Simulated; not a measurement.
**O₂ (triplet): B2PLYP, RPA-PBE over vertical spin and charge gaps, 6-31G**

How well do these functionals follow the top wave-function level for O₂ (triplet) over vertical spin and charge gaps?

Program: an electronic-structure code, Gaussian basis. Level of theory: 6-31G, all electrons in the functionals, frozen cores in the correlation of double hybrids and RPA. These are calculated values, not measurements.

The runs, in order: B2PLYP, RPA-PBE, at charge 0, triplet; charge 0, singlet; charge 0, quintet; charge 1, doublet; charge 1, quartet.

14 further runs of the same task are left out: 5 that didn't finish, 9 set aside as unsound or not needed. Runs told in other sessions of the task aren't counted.

**The experiment to reproduce.**

From a printed reference work, monograph, for the gas of O2: ionisation energy 12.3 eV (vertical).

The results are compared with them further down.

## 1. What is computed

The geometry is a PBE0/def2-TZVP stationary point (not a proven minimum).

2 atoms, charge 0, spin multiplicity 3.

Atoms are counted from 1 here; the program's logs count them from 0.

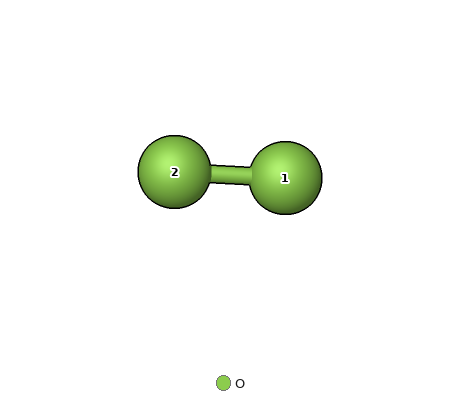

The geometry (oxygen green); atoms are numbered from 1 in the order of the file.

No dispersion term is added.

The geometry shown and the zero of energy belong to the point charge 0, triplet. The yardstick, FCI, and other wave-function levels (R restricted, U unrestricted, valence and pair active spaces) come from earlier runs.

## 2. B2PLYP, charge 0, triplet

The input, in.yaml:

```yaml
crystal:
  periodic: [false, false, false]
  atoms:
    - {symbol: O, position_ang: [0.000000, 0.000000, 0.000000]}
    - {symbol: O, position_ang: [0.000000, 0.000000, 1.192820]}
basis:
  gaussian: {orbitals: 6-31G}
magnetization: {spin_polarized: true, initial_magnetization: 2}
hamiltonian: {xc: {name: B2PLYP}}
correlation: {electrons: outside_noble_gas}
```

Command:

```console
dft run in.yaml --threads 1 --pin off --events-out ev --progress --plain --max-ram 2393MiB
```

The log of the run:

```text
Functional definition: B2PLYP
  name "B2PLYP"
  cite "Grimme, J. Chem. Phys. 124, 034108 (2006) doi:10.1063/1.2148954"
  cite "Becke, Phys. Rev. A 38, 3098 (1988) doi:10.1103/PhysRevA.38.3098"
  cite "Lee, Yang & Parr, Phys. Rev. B 37, 785 (1988) doi:10.1103/PhysRevB.37.785"
  parameter a = 0.53
  parameter c = 0.27
  exchange = (1 - a)*b88_x + a*exact_x
  correlation = (1 - c)*lyp_c + c*(mp2_os + mp2_ss)
155 factors; integrals over basis functions are off by at most 9.7e-5 eV
mean field evaluation 1: about -4082.1755 eV, gradient 6.9e0 eV
mean field evaluation 2: about -4082.1885 eV, gradient 6.9e0 eV
mean field evaluation 4: about -4082.4501 eV, gradient 2.8e-1 eV
mean field evaluation 8: about -4082.4498 eV, gradient 1.8e-3 eV
mean field evaluation 16: about -4082.4498 eV, gradient 3.2e-7 eV
mean field -4082.44981794 eV, -150.0272636253 hartree, gradient 2.7e-7 eV, S^2 2.014273; 0 other end points of the search recorded, 0 dependent functions left out
2 core orbitals not correlated: weight in the atoms' cores, before any rotation towards them, 1.000 or more for the frozen orbitals, at most 0.000 for the correlated occupied ones
reference -4082.44986502 eV, -150.0272653555 hartree; 7, 5 occupied and 9, 11 virtual orbitals, 155 factors
second order -8.23453400 eV of doubles, -0.00000000 eV of singles
Total energy: -4084.67318920 eV, -150.1089710121 hartree
```

Run time: 0.36 s. Hardware: 1 thread of Arm Neoverse V1, shared host.

From the report: ⟨S²⟩ of the determinant 2.014 (pure triplet: 2.00).

## 3. B2PLYP, charge 0, singlet

Edit in.yaml of step 2 so:

```diff
@@ -7,3 +7,3 @@
   gaussian: {orbitals: 6-31G}
-magnetization: {spin_polarized: true, initial_magnetization: 2}
+magnetization: {spin_polarized: true, initial_magnetization: 0}
 hamiltonian: {xc: {name: B2PLYP}}
```

Launched as before.

The log of the run (excerpt; [...] marks lines left out):

```text
Functional definition: B2PLYP
  name "B2PLYP"
  cite "Grimme, J. Chem. Phys. 124, 034108 (2006) doi:10.1063/1.2148954"
  cite "Becke, Phys. Rev. A 38, 3098 (1988) doi:10.1103/PhysRevA.38.3098"
  cite "Lee, Yang & Parr, Phys. Rev. B 37, 785 (1988) doi:10.1103/PhysRevB.37.785"
[...]
155 factors; integrals over basis functions are off by at most 9.7e-5 eV
[...]
mean field -4081.84141299 eV, -150.0049051559 hartree, gradient 1.7e-6 eV, S^2 1.006383; 6 other end points of the search recorded, 0 dependent functions left out
2 core orbitals not correlated: weight in the atoms' cores, before any rotation towards them, 1.000 or more for the frozen orbitals, at most 0.000 for the correlated occupied ones
reference -4081.84145985 eV, -150.0049068778 hartree; 6, 6 occupied and 10, 10 virtual orbitals, 155 factors
second order -8.58333363 eV of doubles, -0.00000000 eV of singles
Total energy: -4084.15895993 eV, -150.0900734349 hartree
```

Wall time 1.3 s (1 thread of Arm Neoverse V1, shared host).

From the report: ⟨S²⟩ of the determinant 1.006 (pure singlet: 0.00). The determinant of B2PLYP (⟨S²⟩ 1.01) is far from a pure spin state, so its energy mixes those of several spin states; that is harmless only where they are near-degenerate.

From charge 0, triplet: +11.9 kcal/mol.

## 4. B2PLYP, charge 0, quintet

Edit in.yaml of step 3 so:

```diff
@@ -7,3 +7,3 @@
   gaussian: {orbitals: 6-31G}
-magnetization: {spin_polarized: true, initial_magnetization: 0}
+magnetization: {spin_polarized: true, initial_magnetization: 4}
 hamiltonian: {xc: {name: B2PLYP}}
```

Same command.

The log of the run (excerpt; [...] marks lines left out):

```text
Functional definition: B2PLYP
  name "B2PLYP"
  cite "Grimme, J. Chem. Phys. 124, 034108 (2006) doi:10.1063/1.2148954"
  cite "Becke, Phys. Rev. A 38, 3098 (1988) doi:10.1103/PhysRevA.38.3098"
  cite "Lee, Yang & Parr, Phys. Rev. B 37, 785 (1988) doi:10.1103/PhysRevB.37.785"
[...]
155 factors; integrals over basis functions are off by at most 9.7e-5 eV
[...]
mean field -4068.61400628 eV, -149.5188069251 hartree, gradient 1.0e-6 eV, S^2 6.010581; 2 other end points of the search recorded, 0 dependent functions left out
2 core orbitals not correlated: weight in the atoms' cores, before any rotation towards them, 1.000 or more for the frozen orbitals, at most 0.000 for the correlated occupied ones
reference -4068.61404879 eV, -149.5188084875 hartree; 8, 4 occupied and 8, 12 virtual orbitals, 155 factors
second order -4.51837288 eV of doubles, -0.00000000 eV of singles
Total energy: -4069.83400947 eV, -149.5636412155 hartree
```

It took 0.42 s on 1 thread of Arm Neoverse V1, shared host.

From the report: ⟨S²⟩ of the determinant 6.011 (pure quintet: 6.00).

From charge 0, triplet: +342.2 kcal/mol.

## 5. B2PLYP, charge 1, doublet

Edit in.yaml of step 4 so:

```diff
@@ -7,3 +7,4 @@
   gaussian: {orbitals: 6-31G}
-magnetization: {spin_polarized: true, initial_magnetization: 4}
+total_charge: 1
+magnetization: {spin_polarized: true, initial_magnetization: 1}
 hamiltonian: {xc: {name: B2PLYP}}
```

Launched as before.

The log of the run (excerpt; [...] marks lines left out):

```text
Functional definition: B2PLYP
  name "B2PLYP"
  cite "Grimme, J. Chem. Phys. 124, 034108 (2006) doi:10.1063/1.2148954"
  cite "Becke, Phys. Rev. A 38, 3098 (1988) doi:10.1103/PhysRevA.38.3098"
  cite "Lee, Yang & Parr, Phys. Rev. B 37, 785 (1988) doi:10.1103/PhysRevB.37.785"
[...]
155 factors; integrals over basis functions are off by at most 9.7e-5 eV
[...]
mean field -4068.96602612 eV, -149.5317434156 hartree, gradient 1.2e-6 eV, S^2 0.991101; 2 other end points of the search recorded, 0 dependent functions left out
2 core orbitals not correlated: weight in the atoms' cores, before any rotation towards them, 1.000 or more for the frozen orbitals, at most 0.000 for the correlated occupied ones
reference -4068.96608816 eV, -149.5317456956 hartree; 6, 5 occupied and 10, 11 virtual orbitals, 155 factors
second order -10.00419720 eV of doubles, -0.00000000 eV of singles
Total energy: -4071.66722140 eV, -149.6310105114 hartree
```

Wall time 0.75 s (1 thread of Arm Neoverse V1, shared host).

From the report: ⟨S²⟩ of the determinant 0.991 (pure doublet: 0.75).

From charge 0, triplet: +299.9 kcal/mol.

## 6. B2PLYP, charge 1, quartet

Edit in.yaml of step 5 so:

```diff
@@ -8,3 +8,3 @@
 total_charge: 1
-magnetization: {spin_polarized: true, initial_magnetization: 1}
+magnetization: {spin_polarized: true, initial_magnetization: 3}
 hamiltonian: {xc: {name: B2PLYP}}
```

Launched as before.

The log of the run (excerpt; [...] marks lines left out):

```text
Functional definition: B2PLYP
  name "B2PLYP"
  cite "Grimme, J. Chem. Phys. 124, 034108 (2006) doi:10.1063/1.2148954"
  cite "Becke, Phys. Rev. A 38, 3098 (1988) doi:10.1103/PhysRevA.38.3098"
  cite "Lee, Yang & Parr, Phys. Rev. B 37, 785 (1988) doi:10.1103/PhysRevB.37.785"
[...]
155 factors; integrals over basis functions are off by at most 9.7e-5 eV
[...]
mean field -4066.04528087 eV, -149.4244080075 hartree, gradient 1.5e-6 eV, S^2 3.761918; 2 other end points of the search recorded, 0 dependent functions left out
2 core orbitals not correlated: weight in the atoms' cores, before any rotation towards them, 1.000 or more for the frozen orbitals, at most 0.000 for the correlated occupied ones
reference -4066.04534396 eV, -149.4244103260 hartree; 7, 4 occupied and 9, 12 virtual orbitals, 155 factors
second order -5.35732478 eV of doubles, -0.00000000 eV of singles
Total energy: -4067.49182165 eV, -149.4775674007 hartree
```

Wall time 0.45 s (1 thread of Arm Neoverse V1, shared host).

From the report: ⟨S²⟩ of the determinant 3.762 (pure quartet: 3.75).

From charge 0, triplet: +396.2 kcal/mol.

## 7. RPA-PBE, charge 0, triplet

The input, in.yaml:

```yaml
crystal:
  periodic: [false, false, false]
  atoms:
    - {symbol: O, position_ang: [0.000000, 0.000000, 0.000000]}
    - {symbol: O, position_ang: [0.000000, 0.000000, 1.192820]}
basis:
  gaussian: {orbitals: 6-31G}
magnetization: {spin_polarized: true, initial_magnetization: 2}
hamiltonian: {xc: {name: PBE}}
correlation: {method: rpa, electrons: outside_noble_gas}
```

Same command.

The log of the run (excerpt; [...] marks lines left out):

```text
Functional definition: PBE
  name "PBE"
  cite "Perdew, Burke & Ernzerhof, Phys. Rev. Lett. 77, 3865 (1996) doi:10.1103/PhysRevLett.77.3865"
  parent pbe
[...]
155 factors; integrals over basis functions are off by at most 9.7e-5 eV
[...]
mean field -4085.12116518 eV, -150.1254338258 hartree, gradient 2.6e-7 eV, S^2 2.002839; 0 other end points of the search recorded, 0 dependent functions left out
2 core orbitals not correlated: weight in the atoms' cores, before any rotation towards them, 1.000 or more for the frozen orbitals, at most 0.000 for the correlated occupied ones
reference -4068.94593352 eV, -149.5310050264 hartree; 7, 5 occupied and 9, 11 virtual orbitals, 155 factors
Total energy: -4078.19365915 eV, -149.8708526748 hartree
```

Run time: 0.36 s. Hardware: 1 thread of Arm Neoverse V1, shared host.

From the report: ⟨S²⟩ of the determinant 2.003 (pure triplet: 2.00).

## 8. RPA-PBE, charge 0, singlet

Edit in.yaml of step 7 so:

```diff
@@ -7,3 +7,3 @@
   gaussian: {orbitals: 6-31G}
-magnetization: {spin_polarized: true, initial_magnetization: 2}
+magnetization: {spin_polarized: true, initial_magnetization: 0}
 hamiltonian: {xc: {name: PBE}}
```

Launched as before.

The log of the run (excerpt; [...] marks lines left out):

```text
Functional definition: PBE
  name "PBE"
  cite "Perdew, Burke & Ernzerhof, Phys. Rev. Lett. 77, 3865 (1996) doi:10.1103/PhysRevLett.77.3865"
  parent pbe
[...]
155 factors; integrals over basis functions are off by at most 9.7e-5 eV
[...]
mean field -4084.70628788 eV, -150.1101873664 hartree, gradient 1.1e-6 eV, S^2 1.000824; 8 other end points of the search recorded, 0 dependent functions left out
2 core orbitals not correlated: weight in the atoms' cores, before any rotation towards them, 1.000 or more for the frozen orbitals, at most 0.000 for the correlated occupied ones
reference -4068.16471555 eV, -149.5022957952 hartree; 6, 6 occupied and 10, 10 virtual orbitals, 155 factors
Total energy: -4077.64442436 eV, -149.8506686686 hartree
```

It took 1.5 s on 1 thread of Arm Neoverse V1, shared host.

From the report: ⟨S²⟩ of the determinant 1.001 (pure singlet: 0.00). The determinant of RPA-PBE (⟨S²⟩ 1.00) is far from a pure spin state, so its energy mixes those of several spin states; that is harmless only where they are near-degenerate.

From charge 0, triplet: +12.7 kcal/mol.

## 9. RPA-PBE, charge 0, quintet

Edit in.yaml of step 8 so:

```diff
@@ -7,3 +7,3 @@
   gaussian: {orbitals: 6-31G}
-magnetization: {spin_polarized: true, initial_magnetization: 0}
+magnetization: {spin_polarized: true, initial_magnetization: 4}
 hamiltonian: {xc: {name: PBE}}
```

Launched as before.

The log of the run (excerpt; [...] marks lines left out):

```text
Functional definition: PBE
  name "PBE"
  cite "Perdew, Burke & Ernzerhof, Phys. Rev. Lett. 77, 3865 (1996) doi:10.1103/PhysRevLett.77.3865"
  parent pbe
[...]
155 factors; integrals over basis functions are off by at most 9.7e-5 eV
[...]
mean field -4069.97143173 eV, -149.5686913903 hartree, gradient 3.8e-7 eV, S^2 6.002678; 9 other end points of the search recorded, 0 dependent functions left out
2 core orbitals not correlated: weight in the atoms' cores, before any rotation towards them, 1.000 or more for the frozen orbitals, at most 0.000 for the correlated occupied ones
reference -4056.53286537 eV, -149.0748331855 hartree; 8, 4 occupied and 8, 12 virtual orbitals, 155 factors
Total energy: -4063.59143591 eV, -149.3342308683 hartree
```

Run time: 1.2 s. Hardware: 1 thread of Arm Neoverse V1, shared host.

From the report: ⟨S²⟩ of the determinant 6.003 (pure quintet: 6.00).

From charge 0, triplet: +336.7 kcal/mol.

## 10. RPA-PBE, charge 1, doublet

Edit in.yaml of step 9 so:

```diff
@@ -7,3 +7,4 @@
   gaussian: {orbitals: 6-31G}
-magnetization: {spin_polarized: true, initial_magnetization: 4}
+total_charge: 1
+magnetization: {spin_polarized: true, initial_magnetization: 1}
 hamiltonian: {xc: {name: PBE}}
```

The command is unchanged.

The log of the run (excerpt; [...] marks lines left out):

```text
Functional definition: PBE
  name "PBE"
  cite "Perdew, Burke & Ernzerhof, Phys. Rev. Lett. 77, 3865 (1996) doi:10.1103/PhysRevLett.77.3865"
  parent pbe
[...]
155 factors; integrals over basis functions are off by at most 9.7e-5 eV
[...]
mean field -4072.44064222 eV, -149.6594332022 hartree, gradient 1.1e-6 eV, S^2 0.750890; 2 other end points of the search recorded, 0 dependent functions left out
2 core orbitals not correlated: weight in the atoms' cores, before any rotation towards them, 1.000 or more for the frozen orbitals, at most 0.000 for the correlated occupied ones
reference -4054.94041923 eV, -149.0163118695 hartree; 6, 5 occupied and 10, 11 virtual orbitals, 155 factors
Total energy: -4066.32334656 eV, -149.4346267332 hartree
```

It took 0.54 s on 1 thread of Arm Neoverse V1, shared host.

From the report: ⟨S²⟩ of the determinant 0.751 (pure doublet: 0.75).

From charge 0, triplet: +273.7 kcal/mol.

## 11. RPA-PBE, charge 1, quartet

Edit in.yaml of step 10 so:

```diff
@@ -8,3 +8,3 @@
 total_charge: 1
-magnetization: {spin_polarized: true, initial_magnetization: 1}
+magnetization: {spin_polarized: true, initial_magnetization: 3}
 hamiltonian: {xc: {name: PBE}}
```

Same command.

The log of the run (excerpt; [...] marks lines left out):

```text
Functional definition: PBE
  name "PBE"
  cite "Perdew, Burke & Ernzerhof, Phys. Rev. Lett. 77, 3865 (1996) doi:10.1103/PhysRevLett.77.3865"
  parent pbe
[...]
155 factors; integrals over basis functions are off by at most 9.7e-5 eV
[...]
mean field -4067.65194009 eV, -149.4834516447 hartree, gradient 6.6e-7 eV, S^2 3.753567; 9 other end points of the search recorded, 0 dependent functions left out
2 core orbitals not correlated: weight in the atoms' cores, before any rotation towards them, 1.000 or more for the frozen orbitals, at most 0.000 for the correlated occupied ones
reference -4054.10111799 eV, -148.9854681179 hartree; 7, 4 occupied and 9, 12 virtual orbitals, 155 factors
Total energy: -4061.69477198 eV, -149.2645297548 hartree
```

Wall time 1.2 s (1 thread of Arm Neoverse V1, shared host).

From the report: ⟨S²⟩ of the determinant 3.754 (pure quartet: 3.75).

From charge 0, triplet: +380.5 kcal/mol.

## 12. Against the wave-function levels

The yardstick is full CI for this spin, exact in this basis with these frozen cores. It comes from earlier runs at the same points. Energies in kcal/mol, counted from charge 0, triplet; blanks weren't run or aren't comparable.

| level | triplet to singlet | triplet to quintet | ionisation to the doublet cation | ionisation to the quartet cation |
| --- | --- | --- | --- | --- |
| FCI | 26.8 | 340.5 | 278.4 | 384.4 |
| B2PLYP |  | 342.2 | 299.9 | 396.2 |
| RPA-PBE |  | 336.7 | 273.7 | 380.5 |

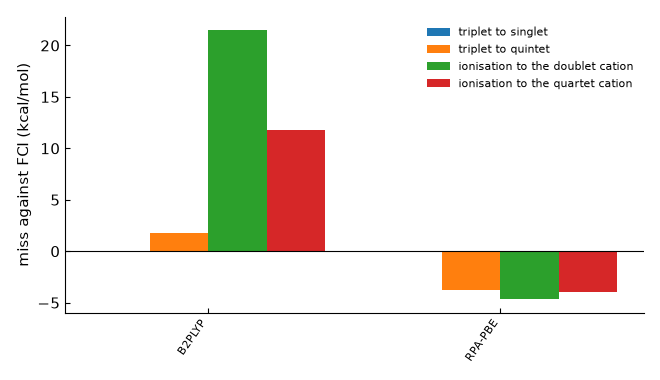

Misses of the gaps against FCI.

Largest miss and mean time a point (FCI took 2.3 min a point; shared hosts):

| level | largest miss (kcal/mol) | where | time a point |
| --- | --- | --- | --- |
| B2PLYP | +21.5 | ionisation to the doublet cation | 0.66 s |
| RPA-PBE | -4.7 | ionisation to the doublet cation | 0.96 s |

## 13. Outcome

| quantity | value |
| --- | --- |
| triplet to singlet, FCI | 26.8 kcal/mol |
| triplet to quintet, FCI | 340.5 kcal/mol |
| ionisation to the doublet cation, FCI | 278.4 kcal/mol |
| ionisation to the quartet cation, FCI | 384.4 kcal/mol |
| largest miss, B2PLYP | +21.5 kcal/mol (ionisation to the doublet cation) |
| largest miss, RPA-PBE | -4.7 kcal/mol (ionisation to the doublet cation) |

Of the functionals, RPA-PBE keep the smallest largest miss at the points compared (at most 4.7 kcal/mol) and B2PLYP strays most (21.5 kcal/mol, at ionisation to the doublet cation). B2PLYP, RPA-PBE clearly break the spin symmetry at some points (⟨S²⟩ up to 1.01 above the pure value), so energy there is bought with a mixed spin. Functionals and the yardstick converge differently with the basis, so part of each miss in 6-31G is the basis.

A measured vertical value is 12.3 eV (a printed reference work, monograph). The calculated FCI/6-31G value of 12.07 eV is off by -0.23 eV. The basis is far from complete.
